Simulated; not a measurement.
# ZnS (P6_3mc): from the first guess to the electronic structure

Aim: bring ZnS (P6_3mc) to zero pressure, then compute its bands, density of states and charges.

Program: an electronic-structure code. Level of theory: DFT r²SCAN, scalar-relativistic, plane waves, PAW (the target; the first runs use scalar-relativistic PBE). These are calculated values, not measurements.

2 further runs of the same task are left out: 2 that didn't finish. Runs told in other sessions of the task aren't counted.

**Experimental background.**

A printed reference work, data compilation reports, for a bulk crystal of ZnS at 300 K: lattice constant c 6.2576 Å.

From a printed reference work, monograph, for a bulk crystal of ZnS at 4 K: band gap 3.911 eV (direct).

The runs below are set against these values where they give the same quantity.

## 1. Starting point

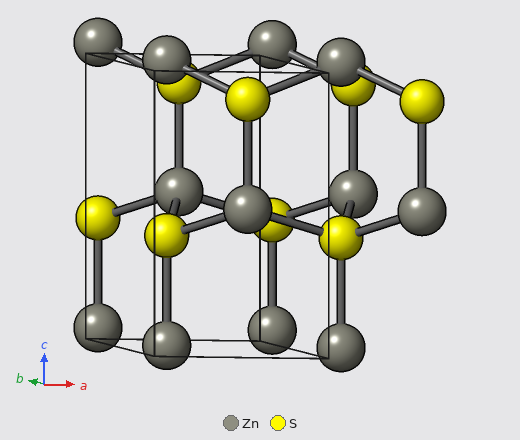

Start, viewed slightly off an axis; zinc grey, sulfur yellow. 2×2×1 cells are drawn. Atoms on the faces are drawn again on the opposite ones.

Structure file:

```cif
data_structure
_symmetry_space_group_name_H-M 'P 1'
_symmetry_Int_Tables_number 1
_cell_length_a 3.8237
_cell_length_b 3.8237
_cell_length_c 6.2547
_cell_angle_alpha 90.000
_cell_angle_beta 90.000
_cell_angle_gamma 120.000
_cell_volume 79.19
loop_
_atom_site_label
_atom_site_type_symbol
_atom_site_fract_x
_atom_site_fract_y
_atom_site_fract_z
_atom_site_occupancy
Zn1 Zn 0.33333 0.66667 0.00000 1
Zn2 Zn 0.66667 0.33333 0.50000 1
S1 S 0.33333 0.66667 0.38500 1
S2 S 0.66667 0.33333 0.88500 1
```

## 2. Relaxing cell and atoms (PBE, 6×6×4 mesh)

File input.yaml:

```yaml
crystal:
  lattice:
    - [3.8236600001, 0.0, 0.0]
    - [-1.9118300001, 3.3113866955, 0.0]
    - [0.0, 0.0, 6.2547111156]
  atoms:
    - { symbol: Zn, position: [0.3333333333, 0.6666666667, 0.0] }
    - { symbol: Zn, position: [0.6666666667, 0.3333333333, 0.5] }
    - { symbol: S, position: [0.3333333333, 0.6666666667, 0.385] }
    - { symbol: S, position: [0.6666666667, 0.3333333333, 0.885] }
basis:
  ecutwfc: 420
  ecutrho_ratio: 4
kpoints:
  mp_grid: { grid: [6, 6, 4] }
hamiltonian:
  xc: pbe
scf:
  occupations: { method: gaussian, width: 0.05 }
output:
  forces: true
  stress: true
  eigenvalues: true
relax:
  f_tol: 0.03
  max_steps: 60
  cell: { stress_tol: 0.3 }
```

Started as:

```sh
$ dft run input.yaml --threads 4 --pin off --max-ram 7168MiB --backend cpu --events-out ev --progress --plain --runs-dir out
```

The log of the run:

```text
Warning: RAYON_NUM_THREADS=4 ignored (pool sized by the plan → 4); use --threads N
Engine: dft, aarch64-unknown-linux-gnu
Pseudopotentials: kind: paw
Pseudopotential: Zn, paw, valence charge 12, recommended cutoff 420 eV (normal), Zn.paw
Pseudopotential: S, paw, valence charge 6, recommended cutoff 420 eV (normal), S.paw
Functional definition: PBE
  parameter kappa = 0.804
  parameter beta = 0.06672455060314922
  exchange = pbe_x(kappa = kappa, mu = beta*pi^2/3)
  correlation = pbe_c(beta = beta)
Crystal: 4 atoms, lattice volume = 79.195 Å³
Basis set: ecut = 420 eV, 1545 PW (Γ), exchange–correlation on 54×54×90 points (8 copies of the dense FFT grid, shifted against one another)
Bands: 22, of which v1, the nominal top of the filled ones, is band 18 counted from 1 (17 counted from 0)
Symmetry: 12 space group operations
Space group: P63mc (ITA 186), of the structure as read, at distance tolerance 4.3e-5 Å
k-points: 21 of 144 (time reversal used)
Non-local potential: Zn, projectors of the file, l = 0: 2, l = 1: 2, l = 2: 3, l = 3: 1
Non-local potential: S, projectors of the file, l = 0: 2, l = 1: 2, l = 2: 2
PAW form: soft (Blöchl's): semilocal exchange-correlation on the pseudo side does not see the compensation charge
PAW one-centre angular grid: Zn, 590 points (default); XC on 64 Gauss nodes
PAW one-centre angular grid: S, 110 points (default); XC on 64 Gauss nodes
Initial density: superposition of atomic densities (neutral atoms: chi_scale 0, normalization atom), corrected by the library's trained network
Initial wavefunctions: pseudopotential atomic-orbital guess
Functional: x = pbe(κ = 0.804, μ = 0.2195149727645171), c = pbe(β = 0.06672455060314922)
SCF iter   1: F=—  HF=-8445.426605 eV  |F-HF|=—  |Δ(HF+E_count)|=         —  Δρ=4.68e-4  dr2=1.42e-4  ethr=1.77e-3  ⟨swp⟩=5.6  Hψ=2156  notcnv=0
preconditioner: auto → Resta (q_TF=auto, 2.392 Å⁻¹)  ε∞=6.6  [insulator: Δε(μ)=2.195 eV  Ē_g=10.623 eV  σ=0.050 eV  W_gap=1.00  n_scr=22 (ndim 8)  ℏωp=25.0 eV  f_vac=0.041  D(μ)=0.00/eV (n_scr^D=0)  ε∞_Penn≈6.6]
SCF iter   2: F=—  HF=-8445.426952 eV  |F-HF|=—  |Δ(HF+E_count)|=   3.47e-4  Δρ=4.00e-4  dr2=9.87e-5  ethr=3.93e-7  ⟨swp⟩=2.7  Hψ=1114  notcnv=0
SCF iter   3: F=—  HF=-8445.426965 eV  |F-HF|=—  |Δ(HF+E_count)|=   1.30e-5  Δρ=1.15e-4  dr2=9.80e-6  ethr=2.74e-7  ⟨swp⟩=2.0  Hψ=798  notcnv=0
SCF iter   4: F=—  HF=-8445.426978 eV  |F-HF|=—  |Δ(HF+E_count)|=   1.24e-5  Δρ=7.04e-5  dr2=4.28e-6  ethr=2.72e-8  ⟨swp⟩=2.0  Hψ=840  notcnv=0
SCF iter   5: F=—  HF=-8445.426977 eV  |F-HF|=—  |Δ(HF+E_count)|=   1.06e-6  Δρ=2.46e-5  dr2=4.25e-7  ethr=1.19e-8  ⟨swp⟩=2.0  Hψ=794  notcnv=0
SCF iter   6: F=-8445.426977 eV  HF=-8445.426977 eV  |F-HF|=8.12e-9  |Δ(HF+E_count)|=   2.47e-7  Δρ=1.23e-5  dr2=9.53e-8  ethr=2.78e-10  ⟨swp⟩=5.0  Hψ=2091  notcnv=0
SCF 1 converged in 6 iterations: F = -8445.426977 eV  dr2 = 9.53e-8
relax step   1: F+E_penalty+E_count = -8445.42697681 eV  Δ(F+E_penalty+E_count) = +0.000e0 eV  max|allowed force component| = 3.088e-1 eV/Å  Δτ_max = 0.0000 Å  P = +1.570 GPa  Ω = 79.195 Å³  (6 SCF iters, dr2 threshold 1.00e-7 eV, accepted)
Crystal: 4 atoms, lattice volume = 80.134 Å³
Initial density: handed on by an earlier stage of this run
Initial wavefunctions: those handed on with the density
iter 1 solved again at ethr=2.33e-6 eV; its pass at ethr=3.10e-3 eV (dr2=8.40e-4 eV) is discarded
SCF iter   1: F=—  HF=-8445.443294 eV  |F-HF|=—  |Δ(HF+E_count)|=         —  Δρ=1.26e-3  dr2=7.27e-4  ethr=2.33e-6  ⟨swp⟩=2.0  Hψ=2457  notcnv=0
preconditioner: auto → Resta (q_TF=auto, 2.388 Å⁻¹)  ε∞=6.5  [insulator: Δε(μ)=2.138 eV  Ē_g=10.569 eV  σ=0.050 eV  W_gap=1.00  n_scr=22 (ndim 8)  ℏωp=24.9 eV  f_vac=0.043  D(μ)=0.00/eV (n_scr^D=0)  ε∞_Penn≈6.5]
SCF iter   2: F=—  HF=-8445.443148 eV  |F-HF|=—  |Δ(HF+E_count)|=   1.46e-4  Δρ=6.33e-4  dr2=2.07e-4  ethr=2.02e-6  ⟨swp⟩=2.0  Hψ=774  notcnv=0
SCF iter   3: F=—  HF=-8445.443080 eV  |F-HF|=—  |Δ(HF+E_count)|=   6.78e-5  Δρ=2.72e-4  dr2=3.57e-5  ethr=5.74e-7  ⟨swp⟩=2.1  Hψ=805  notcnv=0
SCF iter   4: F=—  HF=-8445.443069 eV  |F-HF|=—  |Δ(HF+E_count)|=   1.19e-5  Δρ=8.56e-5  dr2=7.99e-6  ethr=9.93e-8  ⟨swp⟩=2.0  Hψ=798  notcnv=0
SCF iter   5: F=—  HF=-8445.443071 eV  |F-HF|=—  |Δ(HF+E_count)|=   2.57e-6  Δρ=2.16e-5  dr2=6.33e-7  ethr=2.22e-8  ⟨swp⟩=2.5  Hψ=897  notcnv=0
SCF iter   6: F=-8445.443072 eV  HF=-8445.443072 eV  |F-HF|=6.94e-8  |Δ(HF+E_count)|=   7.88e-7  Δρ=5.51e-6  dr2=3.73e-8  ethr=1.11e-9  ⟨swp⟩=5.0  Hψ=2119  notcnv=0
SCF 2 converged in 6 iterations: F = -8445.443072 eV  dr2 = 3.73e-8
relax step   2: F+E_penalty+E_count = -8445.44307201 eV  Δ(F+E_penalty+E_count) = -1.610e-2 eV  max|allowed force component| = 2.157e-1 eV/Å  Δτ_max = 0.0116 Å  P = +0.634 GPa  Ω = 80.134 Å³  energy of the carried Pulay correction = -3.853e-4 eV  (6 SCF iters, dr2 threshold 4.00e-7 eV, accepted)
Crystal: 4 atoms, lattice volume = 80.805 Å³
Basis set: ecut = 420 eV, 1581 PW (Γ), exchange–correlation on 54×54×90 points (8 copies of the dense FFT grid, shifted against one another)
iter 1 solved again at ethr=6.45e-6 eV; its pass at ethr=3.10e-3 eV (dr2=2.32e-3 eV) is discarded
SCF iter   1: F=—  HF=-8445.454499 eV  |F-HF|=—  |Δ(HF+E_count)|=         —  Δρ=2.23e-3  dr2=2.29e-3  ethr=6.45e-6  ⟨swp⟩=2.0  Hψ=2540  notcnv=0
preconditioner: auto → Resta (q_TF=auto, 2.384 Å⁻¹)  ε∞=6.5  [insulator: Δε(μ)=2.071 eV  Ē_g=10.530 eV  σ=0.050 eV  W_gap=1.00  n_scr=22 (ndim 8)  ℏωp=24.8 eV  f_vac=0.043  D(μ)=0.00/eV (n_scr^D=0)  ε∞_Penn≈6.5]
SCF iter   2: F=—  HF=-8445.453924 eV  |F-HF|=—  |Δ(HF+E_count)|=   5.74e-4  Δρ=1.12e-3  dr2=6.21e-4  ethr=6.35e-6  ⟨swp⟩=2.0  Hψ=751  notcnv=0
SCF iter   3: F=—  HF=-8445.453840 eV  |F-HF|=—  |Δ(HF+E_count)|=   8.44e-5  Δρ=2.65e-4  dr2=4.10e-5  ethr=1.73e-6  ⟨swp⟩=2.1  Hψ=734  notcnv=0
SCF iter   4: F=—  HF=-8445.453777 eV  |F-HF|=—  |Δ(HF+E_count)|=   6.32e-5  Δρ=1.68e-4  dr2=1.82e-5  ethr=1.14e-7  ⟨swp⟩=2.0  Hψ=798  notcnv=0
SCF iter   5: F=—  HF=-8445.453773 eV  |F-HF|=—  |Δ(HF+E_count)|=   4.05e-6  Δρ=4.14e-5  dr2=1.75e-6  ethr=5.05e-8  ⟨swp⟩=2.2  Hψ=751  notcnv=0
SCF iter   6: F=-8445.453774 eV  HF=-8445.453774 eV  |F-HF|=8.96e-8  |Δ(HF+E_count)|=   9.28e-7  Δρ=9.28e-6  dr2=9.46e-8  ethr=1.11e-9  ⟨swp⟩=5.2  Hψ=2101  notcnv=0
SCF 3 converged in 6 iterations: F = -8445.453774 eV  dr2 = 9.46e-8
relax step   3: F+E_penalty+E_count = -8445.45377383 eV  Δ(F+E_penalty+E_count) = -1.070e-2 eV  max|allowed force component| = 4.387e-4 eV/Å  Δτ_max = 0.0217 Å  P = -0.050 GPa  Ω = 80.805 Å³  energy of the carried Pulay correction = -6.575e-4 eV  (6 SCF iters, dr2 threshold 4.00e-7 eV, accepted)
Initial wavefunctions: pseudopotential atomic-orbital guess (no wavefunctions were taken with the density)
iter 1 solved again at ethr=1.49e-7 eV; its pass at ethr=3.10e-3 eV (dr2=5.38e-5 eV) is discarded
SCF iter   1: F=—  HF=-8445.453172 eV  |F-HF|=—  |Δ(HF+E_count)|=         —  Δρ=2.58e-4  dr2=1.32e-6  ethr=1.49e-7  ⟨swp⟩=3.0  Hψ=3498  notcnv=0
preconditioner: auto → Resta (q_TF=auto, 2.384 Å⁻¹)  ε∞=6.5  [insulator: Δε(μ)=2.072 eV  Ē_g=10.528 eV  σ=0.050 eV  W_gap=1.00  n_scr=22 (ndim 8)  ℏωp=24.8 eV  f_vac=0.041  D(μ)=0.00/eV (n_scr^D=0)  ε∞_Penn≈6.5]
SCF iter   2: F=—  HF=-8445.454064 eV  |F-HF|=—  |Δ(HF+E_count)|=   8.92e-4  Δρ=1.37e-4  dr2=1.11e-6  ethr=3.66e-9  ⟨swp⟩=2.0  Hψ=821  notcnv=0
SCF iter   3: F=—  HF=-8445.454342 eV  |F-HF|=—  |Δ(HF+E_count)|=   2.78e-4  Δρ=5.19e-5  dr2=7.69e-8  ethr=3.07e-9  ⟨swp⟩=2.0  Hψ=755  notcnv=0
SCF iter   4: F=—  HF=-8445.454393 eV  |F-HF|=—  |Δ(HF+E_count)|=   5.17e-5  Δρ=2.95e-6  dr2=6.54e-9  ethr=2.14e-10  ⟨swp⟩=2.0  Hψ=840  notcnv=0
SCF iter   5: F=—  HF=-8445.454393 eV  |F-HF|=—  |Δ(HF+E_count)|=   4.87e-8  Δρ=1.52e-6  dr2=2.47e-9  ethr=4.00e-12  ⟨swp⟩=4.3  Hψ=1712  notcnv=0
SCF iter   6: F=-8445.454393 eV  HF=-8445.454393 eV  |F-HF|=1.30e-9  |Δ(HF+E_count)|=   5.92e-9  Δρ=5.06e-7  dr2=3.62e-10  ethr=4.00e-12  ⟨swp⟩=4.0  Hψ=1680  notcnv=0
SCF 4 converged in 6 iterations: F = -8445.454393 eV  dr2 = 3.62e-10
relax step   4: F+E_penalty+E_count = -8445.45439333 eV  Δ(F+E_penalty+E_count) = -6.195e-4 eV  max|allowed force component| = 4.366e-4 eV/Å  Δτ_max = 0.0000 Å  P = -0.051 GPa  Ω = 80.805 Å³  stress off target by 1.27e-1 GPa  SCF on the basis re-selected at this cell (its energy is not comparable with the rows above)  (6 SCF iters)
basis re-selected at this cell: Δ(F+E_penalty+E_count) = -6.195e-4 eV, ΔP = -0.000 GPa vs the last step (what re-selecting the basis moved, of the pressure what is left beyond the Pulay correction that the steps carried, after the strain that the cell walked since its last selection, with what the two solves' SCF thresholds leave and, on support functions, any second-order correction that the steps lacked; it is no measure of the basis error at this ecutwfc). This SCF's stress stands 1.27e-1 GPa from its target on what of the cell is left free (relax.cell.stress_tol is 3.00e-1 GPa) and its largest allowed force component is 4.37e-4 eV/Å (relax.f_tol is 3.00e-2 eV/Å): within both
SCF converged after 6 iterations
Free energy (F): -8445.454393 eV
Harris-Foulkes:  -8445.454393 eV  (|F-HF|=1.30e-9)
Internal energy: -8445.454393 eV  (E = F + TS)
E sigma→0 (E₀):  -8445.454393 eV
Fermi energy:    6.538773 eV
--- Per-component energies (eV) ---
  E_band       = 2.112224
  E_kinetic    = 475.609387
  E_local      = -4118.808091  (includes V_loc(G=0)·N_el)
  E_nonlocal   = 1285.964801
  E_hartree    = 1721.719733
  E_xc         = -468.179576
  E_vxc        = -278.276247  (∫ρ·V_xc dr)
  E_paw        = -4857.681509  (= ΣΔE_a)
  E_vpaw       = -805.817007  (= ΣTr[D̂ρ^β])
  E_aug_tail   = -0.000709  (compensation charges beyond the density's cutoff)
  E_ewald      = -2484.078429
  E_smearing   = -0.000000  (= −TS)
  E_closure    = -0.000000  (closes the sum)
  Σ components = -8445.454393   (vs F -8445.454393, Δ=0.00e0)
--- Forces (eV/Å), atoms counted from 1 ---
  atom   1  Zn     0.00000000    -0.00000000     0.00043678
  atom   2  Zn     0.00000000     0.00000000     0.00043678
  atom   3  S      0.00000000    -0.00000000    -0.00043643
  atom   4  S      0.00000000     0.00000000    -0.00043643
  max |Σ_I F_I| component: 7.00e-7 eV/Å
--- Stress (GPa, compression-positive) ---
       -0.012576       0.000000       0.000000
        0.000000      -0.012576       0.000000
        0.000000       0.000000      -0.127109
  P = ⅓ Tr σ = -0.0508 GPa (-0.508 kbar)
--- Band table (eV; the first three rows and the last of 21) ---
  k-point 0: bands = ["-7.5030", "-6.6158", "-0.7509", "-0.7383", "-0.7383", "-0.6600", "-0.6600", "-0.3199", "-0.3199", "-0.2480", "-0.2480", "-0.0973", "0.3377", "4.6498", "4.6498", "5.4235", "5.5025", "5.5025", "7.5743", "8.5554", "11.8100", "11.8100"]
  k-point 1: bands = ["-7.3900", "-6.7661", "-0.7545", "-0.7303", "-0.7303", "-0.6751", "-0.6751", "-0.5046", "-0.3067", "-0.3067", "-0.2558", "-0.2558", "1.2263", "4.3407", "4.7656", "4.7656", "5.3673", "5.3673", "8.4724", "8.7020", "11.7422", "11.9048"]
  k-point 2: bands = ["-7.0964", "-7.0964", "-0.7169", "-0.7169", "-0.7062", "-0.7062", "-0.7062", "-0.7062", "-0.2786", "-0.2786", "-0.2786", "-0.2786", "2.6947", "2.6947", "5.0569", "5.0569", "5.0569", "5.0569", "8.9746", "8.9746", "12.2320", "12.2320"]
  k-point 20: bands = ["-6.3800", "-6.3800", "-0.6131", "-0.6131", "-0.5824", "-0.5824", "-0.3812", "-0.3812", "-0.3181", "-0.3181", "0.0292", "0.0292", "0.8839", "0.8839", "2.5873", "2.5873", "4.2059", "4.2059", "9.9485", "9.9485", "11.8373", "11.8373"]
--- Relaxed structure (3 steps of the walk, 3 accepted, 1 SCFs on fresh bases) ---
  F+E_penalty+E_count = -8445.45439333 eV   max|allowed force component| = 4.366e-4 eV/Å   (the final SCF, on the basis selected at the relaxed cell)
  cell:  # Å, volume = 80.8052 Å³
    - [3.8450878223980034, 2.9029163698622677e-11, 1.9148929404089814e-33]
    - [-1.9225439112241418, 3.3299437339643436, 6.2664516623404595e-34]
    - [5.937469672209028e-33, 2.9921107009557314e-33, 6.3109689890402985]
  atoms:
    - { symbol: Zn, position: [0.33333333333333326, 0.6666666666666666, 0.00532195733874742] }
    - { symbol: Zn, position: [0.6666666666666665, 0.3333333333333333, 0.5053219573387474] }
    - { symbol: S, position: [0.33333333333333326, 0.6666666666666666, 0.3796780426612526] }
    - { symbol: S, position: [0.6666666666666665, 0.3333333333333333, 0.8796780426612525] }
```

Wall time 3.9 s (4 threads of Arm Neoverse V2, shared host); peak memory 0.36 GiB.

The steps of the relaxation:

```csv
step,energy from step 1 (meV/atom),largest force component (eV/Å),pressure (GPa),volume (Å³/atom)
1,0.0,0.309,1.57,19.799
2,-4.0,0.216,0.63,20.034
3,-6.7,0.000,-0.05,20.201
4,-6.9,0.000,-0.05,20.201
```

Step 1 is the start. Step 4 repeats the geometry before it on a plane-wave basis chosen anew for the final cell, which shifts the energy by -0.2 meV/atom.

This gives: volume 20.201 Å³/atom, pressure -0.05 GPa, gap on the mesh 2.07 eV.

(Continued in part 2 of 4.)
